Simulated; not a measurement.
# BeS: two normal modes frozen in, part 2 of 2

A grid of calculations on BeS (F-43m, No. 216; 2 atoms in the cell), to see where the energy is lowest and how it rises around there.

DFT PBEsol, scalar-relativistic, plane waves, PAW. The steps go on from the part before.

### Step 7. Point (−0.055 Å, −0.018 Å)

The COD entry's cell or inner coordinates are ideal or old and differ from later refinements, so a difference from it is no clean test against experiment.

The input, input.yaml:

```yaml
crystal:
  lattice:
    - [0.0, 2.4189899955, 2.4189899955]
    - [2.4189899955, 0.0, 2.4189899955]
    - [2.4189899955, 2.4189899955, 0.0]
  atoms:
    - { symbol: Be, position: [0.0076064804, -0.0076064804, -0.0152129608] }
    - { symbol: S, position: [0.7478617906, 0.7521382094, 0.7542764188] }
basis:
  ecutwfc: 520.0
kpoints:
  mp_grid: { grid: [8, 8, 8] }
hamiltonian:
  xc: pbesol
scf:
  occupations: { method: gaussian, width: 0.05 }
output:
  forces: true
  stress: true
  eigenvalues: true
```

On the command line:

```bash
$ dft run input.yaml --threads 1 --pin off --max-ram 2048MiB --backend cpu --events-out ev --progress --plain --runs-dir out
```

Output, shortened:

```text
Warning: RAYON_NUM_THREADS=1 ignored (pool sized by the plan → 1); use --threads N
[...]
Pseudopotentials: kind: paw
Pseudopotential: Be, paw, valence charge 2, recommended cutoff 420 eV (normal), Be.paw
Pseudopotential: S, paw, valence charge 6, recommended cutoff 420 eV (normal), S.paw
Functional definition: PBEsol
[...]
Crystal: 2 atoms, lattice volume = 28.310 Å³
Basis set: ecut = 520 eV, 749 PW (Γ), exchange–correlation on 54×54×54 points (8 copies of the dense FFT grid, shifted against one another)
Bands: 8, of which v1, the nominal top of the filled ones, is band 4 counted from 1 (3 counted from 0)
Symmetry: 1 space group operations
Space group: P1 (ITA 1), of the structure as read, at distance tolerance 3.0e-5 Å
k-points: 260 of 512 (time reversal used)
[...]
SCF iter   1: F=—  HF=-977.421657 eV  |F-HF|=—  |Δ(HF+E_count)|=         —  Δρ=3.52e-3  dr2=4.76e-3  ethr=1.77e-3  ⟨swp⟩=5.3  Hψ=17176  notcnv=0
[...]
SCF iter   6: F=-977.420283 eV  HF=-977.420283 eV  |F-HF|=1.23e-8  |Δ(HF+E_count)|=   6.78e-8  Δρ=6.62e-6  dr2=1.70e-8  ethr=1.25e-9  ⟨swp⟩=2.7  Hψ=7285  notcnv=0
[...]
SCF converged after 6 iterations
Free energy (F): -977.420283 eV
[...]
E sigma→0 (E₀):  -977.420283 eV
Fermi energy:    6.951881 eV
[...]
--- Forces (eV/Å), atoms counted from 1 ---
  atom   1  Be     0.60728148     0.20518872     0.05152674
  atom   2  S     -0.60727304    -0.20518607    -0.05152635
[...]
--- Stress (GPa, compression-positive) ---
        0.158329       0.193203       0.658603
        0.193202       0.361222       1.960143
        0.658600       1.960142       0.387437
  P = ⅓ Tr σ = 0.3023 GPa (3.023 kbar)
--- Band table (eV; the first three rows and the last of 260) ---
  k-point 0: bands = ["-8.3775", "5.1145", "5.3992", "5.6241", "10.8841", "10.9322", "11.0833", "11.1878"]
[...]
```

Wall time 5.8 s (1 thread of Arm Neoverse V2, shared host); peak memory 0.38 GiB.

On the map this point reads 24 meV.

### Step 8. Point (−0.018 Å, −0.018 Å)

Changes to input.yaml since step 7:

```diff
@@ -6,4 +6,4 @@
   atoms:
-    - { symbol: Be, position: [0.0076064804, -0.0076064804, -0.0152129608] }
-    - { symbol: S, position: [0.7478617906, 0.7521382094, 0.7542764188] }
+    - { symbol: Be, position: [0.0, 0.0, -0.0076064804] }
+    - { symbol: S, position: [0.75, 0.75, 0.7521382094] }
 basis:
```

On the command line:

```bash
$ dft run input.yaml --threads 1 --pin off --max-ram 2048MiB --backend cpu --events-out ev --progress --plain --runs-dir out
```

Output, shortened:

```text
[...]
SCF converged after 6 iterations
Free energy (F): -977.439407 eV
[...]
E sigma→0 (E₀):  -977.439407 eV
Fermi energy:    6.895447 eV
[...]
--- Forces (eV/Å), atoms counted from 1 ---
  atom   1  Be     0.20321170     0.20321170     0.01715356
  atom   2  S     -0.20321147    -0.20321147    -0.01715353
[...]
--- Stress (GPa, compression-positive) ---
        0.054682       0.064541       0.650138
        0.064541       0.054682       0.650138
        0.650137       0.650137       0.080053
  P = ⅓ Tr σ = 0.0631 GPa (0.631 kbar)
--- Band table (eV; the first three rows and the last of 150) ---
  k-point 0: bands = ["-8.3762", "5.2700", "5.3890", "5.4989", "10.9223", "10.9628", "11.0144", "11.1621"]
[...]
```

It took 3.5 s on 1 thread of Arm Neoverse V2, shared host; peak memory 0.33 GiB.

On the map this point reads 4.8 meV.

### Step 9. Grid point (−0.037 Å, −0.018 Å)

Changes to input.yaml since step 8:

```diff
@@ -6,4 +6,4 @@
   atoms:
-    - { symbol: Be, position: [0.0, 0.0, -0.0076064804] }
-    - { symbol: S, position: [0.75, 0.75, 0.7521382094] }
+    - { symbol: Be, position: [0.0038032402, -0.0038032402, -0.0114097206] }
+    - { symbol: S, position: [0.7489308953, 0.7510691047, 0.7532073141] }
 basis:
```

On the command line:

```bash
$ dft run input.yaml --threads 1 --pin off --max-ram 2048MiB --backend cpu --events-out ev --progress --plain --runs-dir out
```

Output, shortened:

```text
[...]
SCF converged after 6 iterations
Free energy (F): -977.432227 eV
[...]
E sigma→0 (E₀):  -977.432227 eV
Fermi energy:    6.923494 eV
[...]
--- Forces (eV/Å), atoms counted from 1 ---
  atom   1  Be     0.40584876     0.20395836     0.03432990
  atom   2  S     -0.40583598    -0.20395303    -0.03433012
[...]
--- Stress (GPa, compression-positive) ---
        0.094216       0.129036       0.653416
        0.129036       0.170156       1.302921
        0.653414       1.302920       0.195847
  P = ⅓ Tr σ = 0.1534 GPa (1.534 kbar)
--- Band table (eV; the first three rows and the last of 260) ---
  k-point 0: bands = ["-8.3768", "5.1983", "5.3923", "5.5596", "10.9018", "10.9523", "11.0449", "11.1723"]
[...]
```

It took 5.7 s on 1 thread of Arm Neoverse V2, shared host; peak memory 0.38 GiB.

That is 12 meV from the zero.

### Step 10. Grid point (−0.074 Å, −0.055 Å)

Changes to input.yaml since step 9:

```diff
@@ -6,4 +6,4 @@
   atoms:
-    - { symbol: Be, position: [0.0038032402, -0.0038032402, -0.0114097206] }
-    - { symbol: S, position: [0.7489308953, 0.7510691047, 0.7532073141] }
+    - { symbol: Be, position: [0.0038032402, -0.0038032402, -0.0266226814] }
+    - { symbol: S, position: [0.7489308953, 0.7510691047, 0.757483733] }
 basis:
```

On the command line:

```bash
$ dft run input.yaml --threads 1 --pin off --max-ram 2048MiB --backend cpu --events-out ev --progress --plain --runs-dir out
```

Output, shortened:

```text
[...]
SCF converged after 6 iterations
Free energy (F): -977.384139 eV
[...]
E sigma→0 (E₀):  -977.384139 eV
Fermi energy:    7.000633 eV
[...]
--- Forces (eV/Å), atoms counted from 1 ---
  atom   1  Be     0.81482546     0.61837926     0.20652619
  atom   2  S     -0.81482404    -0.61837816    -0.20652603
[...]
--- Stress (GPa, compression-positive) ---
        0.552611       0.768871       2.007392
        0.768869       0.731211       2.658453
        2.007380       2.658445       0.974537
  P = ⅓ Tr σ = 0.7528 GPa (7.528 kbar)
--- Band table (eV; the first three rows and the last of 260) ---
  k-point 0: bands = ["-8.3799", "4.9492", "5.4060", "5.7453", "10.8534", "10.9168", "11.0850", "11.2810"]
[...]
```

It took 5.5 s on 1 thread of Arm Neoverse V2, shared host; peak memory 0.38 GiB.

Energy on the map's scale: 60 meV.

### Step 11. Point (−0.074 Å, −0.018 Å)

Changes to input.yaml since step 10:

```diff
@@ -6,4 +6,4 @@
   atoms:
-    - { symbol: Be, position: [0.0038032402, -0.0038032402, -0.0266226814] }
-    - { symbol: S, position: [0.7489308953, 0.7510691047, 0.757483733] }
+    - { symbol: Be, position: [0.0114097206, -0.0114097206, -0.019016201] }
+    - { symbol: S, position: [0.7467926859, 0.7532073141, 0.7553455236] }
 basis:
```

On the command line:

```bash
$ dft run input.yaml --threads 1 --pin off --max-ram 2048MiB --backend cpu --events-out ev --progress --plain --runs-dir out
```

Output, shortened:

```text
[...]
SCF converged after 6 iterations
Free energy (F): -977.403611 eV
[...]
E sigma→0 (E₀):  -977.403611 eV
Fermi energy:    6.977766 eV
[...]
--- Forces (eV/Å), atoms counted from 1 ---
  atom   1  Be     0.80692917     0.20691457     0.06876447
  atom   2  S     -0.80692388    -0.20691302    -0.06876378
[...]
--- Stress (GPa, compression-positive) ---
        0.247065       0.256976       0.665844
        0.256975       0.628523       2.624384
        0.665839       2.624383       0.655476
  P = ⅓ Tr σ = 0.5104 GPa (5.104 kbar)
--- Band table (eV; the first three rows and the last of 260) ---
  k-point 0: bands = ["-8.3786", "5.0247", "5.4091", "5.6867", "10.8707", "10.9068", "11.1241", "11.2087"]
[...]
```

Run time: 5.5 s. Hardware: 1 thread of Arm Neoverse V2, shared host; peak memory 0.38 GiB.

On the map this point reads 41 meV.

### Step 12. Point (−0.074 Å, −0.037 Å)

Changes to input.yaml since step 11:

```diff
@@ -6,4 +6,4 @@
   atoms:
-    - { symbol: Be, position: [0.0114097206, -0.0114097206, -0.019016201] }
-    - { symbol: S, position: [0.7467926859, 0.7532073141, 0.7553455236] }
+    - { symbol: Be, position: [0.0076064804, -0.0076064804, -0.0228194412] }
+    - { symbol: S, position: [0.7478617906, 0.7521382094, 0.7564146283] }
 basis:
```

On the command line:

```bash
$ dft run input.yaml --threads 1 --pin off --max-ram 2048MiB --backend cpu --events-out ev --progress --plain --runs-dir out
```

Output, shortened:

```text
Warning: RAYON_NUM_THREADS=1 ignored (pool sized by the plan → 1); use --threads N
[...]
[... 4 set-up lines as earlier in the session ...]
[...]
Crystal: 2 atoms, lattice volume = 28.310 Å³
Basis set: ecut = 520 eV, 749 PW (Γ), exchange–correlation on 54×54×54 points (8 copies of the dense FFT grid, shifted against one another)
Bands: 8, of which v1, the nominal top of the filled ones, is band 4 counted from 1 (3 counted from 0)
[... 2 set-up lines as earlier in the session ...]
k-points: 260 of 512 (time reversal used)
[...]
SCF iter   1: F=—  HF=-977.397688 eV  |F-HF|=—  |Δ(HF+E_count)|=         —  Δρ=3.54e-3  dr2=4.81e-3  ethr=1.77e-3  ⟨swp⟩=5.3  Hψ=17183  notcnv=0
[...]
SCF iter   6: F=-977.396300 eV  HF=-977.396300 eV  |F-HF|=3.30e-9  |Δ(HF+E_count)|=   4.98e-8  Δρ=3.59e-6  dr2=4.82e-9  ethr=1.25e-9  ⟨swp⟩=4.0  Hψ=6235  notcnv=0
[...]
SCF converged after 6 iterations
Free energy (F): -977.396300 eV
[...]
E sigma→0 (E₀):  -977.396300 eV
Fermi energy:    6.987553 eV
[...]
--- Forces (eV/Å), atoms counted from 1 ---
  atom   1  Be     0.80988997     0.41323839     0.13758715
  atom   2  S     -0.80988568    -0.41323616    -0.13758670
[...]
--- Stress (GPa, compression-positive) ---
        0.361731       0.513438       1.334160
        0.513436       0.667279       2.637217
        1.334151       2.637213       0.775213
  P = ⅓ Tr σ = 0.6014 GPa (6.014 kbar)
--- Band table (eV; the first three rows and the last of 260) ---
  k-point 0: bands = ["-8.3791", "4.9954", "5.4066", "5.7110", "10.8614", "10.9148", "11.1014", "11.2424"]
[...]
```

Wall time 5.5 s (1 thread of Arm Neoverse V2, shared host); peak memory 0.38 GiB.

Energy on the map's scale: 48 meV.

### Step 13. Grid point (−0.074 Å, −0.074 Å)

Changes to input.yaml since step 12:

```diff
@@ -6,4 +6,4 @@
   atoms:
-    - { symbol: Be, position: [0.0076064804, -0.0076064804, -0.0228194412] }
-    - { symbol: S, position: [0.7478617906, 0.7521382094, 0.7564146283] }
+    - { symbol: Be, position: [0.0, 0.0, -0.0304259216] }
+    - { symbol: S, position: [0.75, 0.75, 0.7585528377] }
 basis:
@@ -20 +20,5 @@
   eigenvalues: true
+  write_density: true
+  write_potential: true
+  elf: true
+  volumetric_format: npy
```

On the command line:

```bash
$ dft run input.yaml --threads 1 --pin off --max-ram 2048MiB --backend cpu --events-out ev --progress --plain --runs-dir out
```

Output, shortened:

```text
Warning: RAYON_NUM_THREADS=1 ignored (pool sized by the plan → 1); use --threads N
[...]
[... 4 set-up lines as earlier in the session ...]
[...]
Crystal: 2 atoms, lattice volume = 28.310 Å³
Basis set: ecut = 520 eV, 749 PW (Γ), exchange–correlation on 54×54×54 points (8 copies of the dense FFT grid, shifted against one another)
Bands: 8, of which v1, the nominal top of the filled ones, is band 4 counted from 1 (3 counted from 0)
Symmetry: 2 space group operations
Space group: Cm (ITA 8), of the structure as read, at distance tolerance 3.0e-5 Å
k-points: 150 of 512 (time reversal used)
[...]
SCF iter   1: F=—  HF=-977.368580 eV  |F-HF|=—  |Δ(HF+E_count)|=         —  Δρ=3.56e-3  dr2=4.88e-3  ethr=1.77e-3  ⟨swp⟩=5.3  Hψ=9909  notcnv=0
[...]
SCF iter   6: F=-977.367161 eV  HF=-977.367161 eV  |F-HF|=2.48e-11  |Δ(HF+E_count)|=   3.14e-8  Δρ=1.47e-6  dr2=5.15e-10  ethr=1.05e-9  ⟨swp⟩=5.7  Hψ=6156  notcnv=0
[...]
SCF converged after 6 iterations
Free energy (F): -977.367161 eV
[...]
E sigma→0 (E₀):  -977.367161 eV
Fermi energy:    7.014670 eV
[...]
--- Forces (eV/Å), atoms counted from 1 ---
  atom   1  Be     0.82174210     0.82174210     0.27564216
  atom   2  S     -0.82174188    -0.82174188    -0.27564190
[...]
--- Stress (GPa, compression-positive) ---
        0.819490       1.022798       2.687963
        1.022798       0.819490       2.687963
        2.687949       2.687949       1.253236
  P = ⅓ Tr σ = 0.9641 GPa (9.641 kbar)
--- Band table (eV; the first three rows and the last of 150) ---
  k-point 0: bands = ["-8.3810", "4.8892", "5.4092", "5.7848", "10.8482", "10.9081", "11.0797", "11.3229"]
[...]
```

It took 4.9 s on 1 thread of Arm Neoverse V2, shared host; peak memory 0.33 GiB.

The maps below are laid out on this run's own conventional cell (a, b, c = 5.925, 3.421, 3.421 Å).

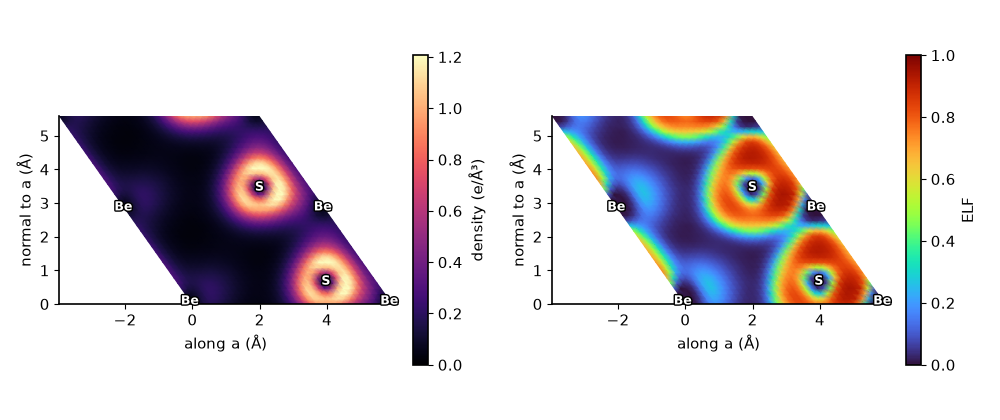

Density (left) and ELF (right) in a lattice plane of the grid's cell (edges 5.93 and 3.42 Å, at 0.000 of the third edge), which holds Be and S. Only atoms in the plane are labelled. Both are smooth fields of the valence electrons: close to the nuclei they are not physical.

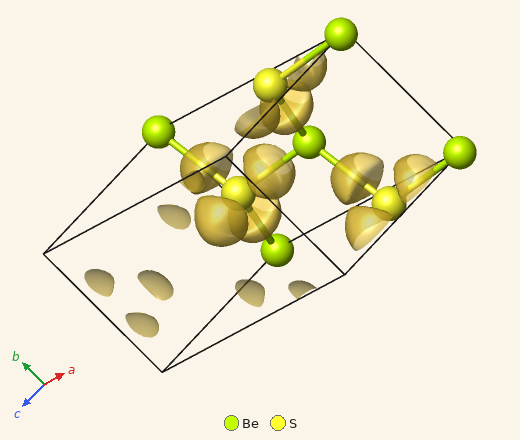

Surface of ELF = 0.85, drawn in one cell.

The highest ELF values outside the cores: 0.94 on the S–Be line, 0.9 Å from S.

That is 77 meV from the zero.

### Step 14. Grid point (−0.037 Å, −0.037 Å)

The input, input.yaml:

```yaml
crystal:
  lattice:
    - [0.0, 2.4189899955, 2.4189899955]
    - [2.4189899955, 0.0, 2.4189899955]
    - [2.4189899955, 2.4189899955, 0.0]
  atoms:
    - { symbol: Be, position: [0.0, 0.0, -0.0152129608] }
    - { symbol: S, position: [0.75, 0.75, 0.7542764188] }
basis:
  ecutwfc: 520.0
kpoints:
  mp_grid: { grid: [8, 8, 8] }
hamiltonian:
  xc: pbesol
scf:
  occupations: { method: gaussian, width: 0.05 }
output:
  forces: true
  stress: true
  eigenvalues: true
```

On the command line:

```bash
$ dft run input.yaml --threads 1 --pin off --max-ram 2048MiB --backend cpu --events-out ev --progress --plain --runs-dir out
```

Output, shortened:

```text
Warning: RAYON_NUM_THREADS=1 ignored (pool sized by the plan → 1); use --threads N
[...]
[... 4 set-up lines as earlier in the session ...]
[...]
Crystal: 2 atoms, lattice volume = 28.310 Å³
Basis set: ecut = 520 eV, 749 PW (Γ), exchange–correlation on 54×54×54 points (8 copies of the dense FFT grid, shifted against one another)
Bands: 8, of which v1, the nominal top of the filled ones, is band 4 counted from 1 (3 counted from 0)
[... 2 set-up lines as earlier in the session ...]
k-points: 150 of 512 (time reversal used)
[...]
SCF iter   1: F=—  HF=-977.426396 eV  |F-HF|=—  |Δ(HF+E_count)|=         —  Δρ=3.51e-3  dr2=4.75e-3  ethr=1.77e-3  ⟨swp⟩=5.3  Hψ=9907  notcnv=0
[...]
SCF iter   6: F=-977.425021 eV  HF=-977.425021 eV  |F-HF|=2.02e-8  |Δ(HF+E_count)|=   8.03e-8  Δρ=8.44e-6  dr2=2.77e-8  ethr=1.25e-9  ⟨swp⟩=2.9  Hψ=4205  notcnv=0
[...]
SCF converged after 6 iterations
Free energy (F): -977.425021 eV
[...]
E sigma→0 (E₀):  -977.425021 eV
Fermi energy:    6.942833 eV
[...]
--- Forces (eV/Å), atoms counted from 1 ---
  atom   1  Be     0.40732199     0.40732199     0.06868567
  atom   2  S     -0.40731292    -0.40731292    -0.06868602
[...]
--- Stress (GPa, compression-positive) ---
        0.208935       0.257796       1.309168
        0.257796       0.208935       1.309168
        1.309166       1.309166       0.311822
  P = ⅓ Tr σ = 0.2432 GPa (2.432 kbar)
--- Band table (eV; the first three rows and the last of 150) ---
  k-point 0: bands = ["-8.3772", "5.1470", "5.3930", "5.6028", "10.8866", "10.9517", "11.0541", "11.1885"]
[...]
```

Wall time 3.5 s (1 thread of Arm Neoverse V2, shared host); peak memory 0.33 GiB.

Energy on the map's scale: 19 meV.

### Step 15. All points together

21 points were computed, 100 more follow by symmetry. Energies in meV, from the relaxed high-symmetry cell:

```csv
"amplitude of mode 6 (577 cm⁻¹), largest displacement (Å) ↓, amplitude of mode 4 (577 cm⁻¹), largest displacement (Å) →",−0.092,−0.074,−0.055,−0.037,−0.018,0.000,0.018,0.037,0.055,0.074,0.092
0.092,121,99,82,69,62,59,62,69,82,99,121
0.074,99,77,60,48,41,38,41,48,60,77,99
0.055,82,60,43,31,24,21,24,31,43,60,82
0.037,69,48,31,19,12,10,12,19,31,48,69
0.018,62,41,24,12,5,2,5,12,24,41,62
0.000,59,38,21,10,2,0,2,10,21,38,59
−0.018,62,41,24,12,5,2,5,12,24,41,62
−0.037,69,48,31,19,12,10,12,19,31,48,69
−0.055,82,60,43,31,24,21,24,31,43,60,82
−0.074,99,77,60,48,41,38,41,48,60,77,99
−0.092,121,99,82,69,62,59,62,69,82,99,121
```

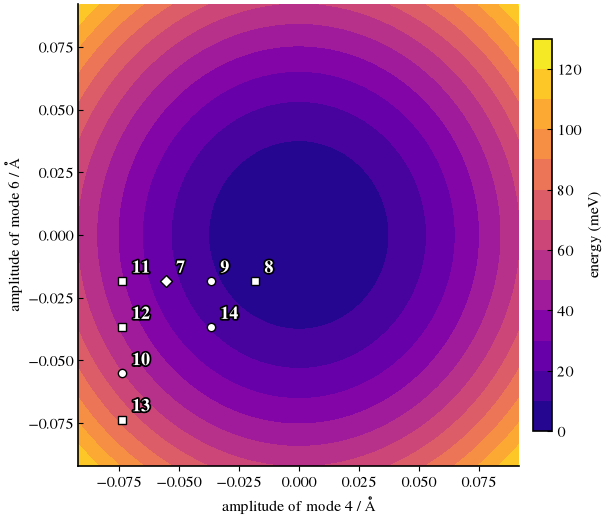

The map; numbers mark the steps of this session that print a point's run. The picture shows filled contours. Between grid points the surface is interpolated.

The pressure (GPa) at each point:

```
amplitude of mode 6 (577 cm⁻¹), largest displacement (Å) ↓, amplitude of mode 4 (577 cm⁻¹), largest displacement (Å) →  −0.092  −0.074  −0.055  −0.037  −0.018  0.000  0.018  0.037  0.055  0.074  0.092
                                                                                                                 0.092    1.51    1.24    1.02    0.87    0.78   0.75   0.78   0.87   1.02   1.24   1.51
                                                                                                                 0.074    1.24    0.96    0.75    0.60    0.51   0.48   0.51   0.60   0.75   0.96   1.24
                                                                                                                 0.055    1.02    0.75    0.54    0.39    0.30   0.27   0.30   0.39   0.54   0.75   1.02
                                                                                                                 0.037    0.87    0.60    0.39    0.24    0.15   0.12   0.15   0.24   0.39   0.60   0.87
                                                                                                                 0.018    0.78    0.51    0.30    0.15    0.06   0.03   0.06   0.15   0.30   0.51   0.78
                                                                                                                 0.000    0.75    0.48    0.27    0.12    0.03   0.00   0.03   0.12   0.27   0.48   0.75
                                                                                                                −0.018    0.78    0.51    0.30    0.15    0.06   0.03   0.06   0.15   0.30   0.51   0.78
                                                                                                                −0.037    0.87    0.60    0.39    0.24    0.15   0.12   0.15   0.24   0.39   0.60   0.87
                                                                                                                −0.055    1.02    0.75    0.54    0.39    0.30   0.27   0.30   0.39   0.54   0.75   1.02
                                                                                                                −0.074    1.24    0.96    0.75    0.60    0.51   0.48   0.51   0.60   0.75   0.96   1.24
                                                                                                                −0.092    1.51    1.24    1.02    0.87    0.78   0.75   0.78   0.87   1.02   1.24   1.51
```

### Step 16. Outcome

What follows sums up all 2 parts. Changes of volume or cell count from the first structure of part 1.

| quantity | value |
| --- | --- |
| relaxed cell (conventional) | a = 4.838 Å, b = 4.838 Å, c = 4.838 Å, α = 90.00°, β = 90.00°, γ = 90.00° |
| space group (0.01 Å) | F-43m (No. 216) |
| volume | 14.15 Å³/atom |
| lowest point | (0.000 Å, 0.000 Å), 0 meV |
| highest computed point | (−0.092 Å, −0.092 Å), 121 meV above the lowest |
| modes | 6 from 0 to 577 cm⁻¹ |
| pressure (GPa) | 0.00 at (0.000 Å, 0.000 Å) to 1.51 at (−0.092 Å, −0.092 Å); 0.00 at the lowest point |
| time for all points | 90 s on 1 thread, shared host |

Relaxation lowered the volume by 0.7 %. The start is a reported cell, which holds thermal expansion that this zero-temperature run lacks. Against the measured lattice constant a of BeS, 4.865 Å (300 K; a printed reference work, data compilation), the calculated 4.838 Å is off by -0.6 %. That is the cell relaxed with PBEsol, without thermal expansion or zero-point motion. No mode of this cell is imaginary beyond 10 cm⁻¹; other wave vectors were not probed. The lowest computed point is at (0.000 Å, 0.000 Å), which is the relaxed high-symmetry cell itself. The grid shows no other well, apart from its symmetry copies. The highest computed point, (−0.092 Å, −0.092 Å), lies 121 meV above the lowest. Round the minimum the two coordinates are nearly uncoupled. With the other coordinates free, the energies away from the reference would be the same or lower.
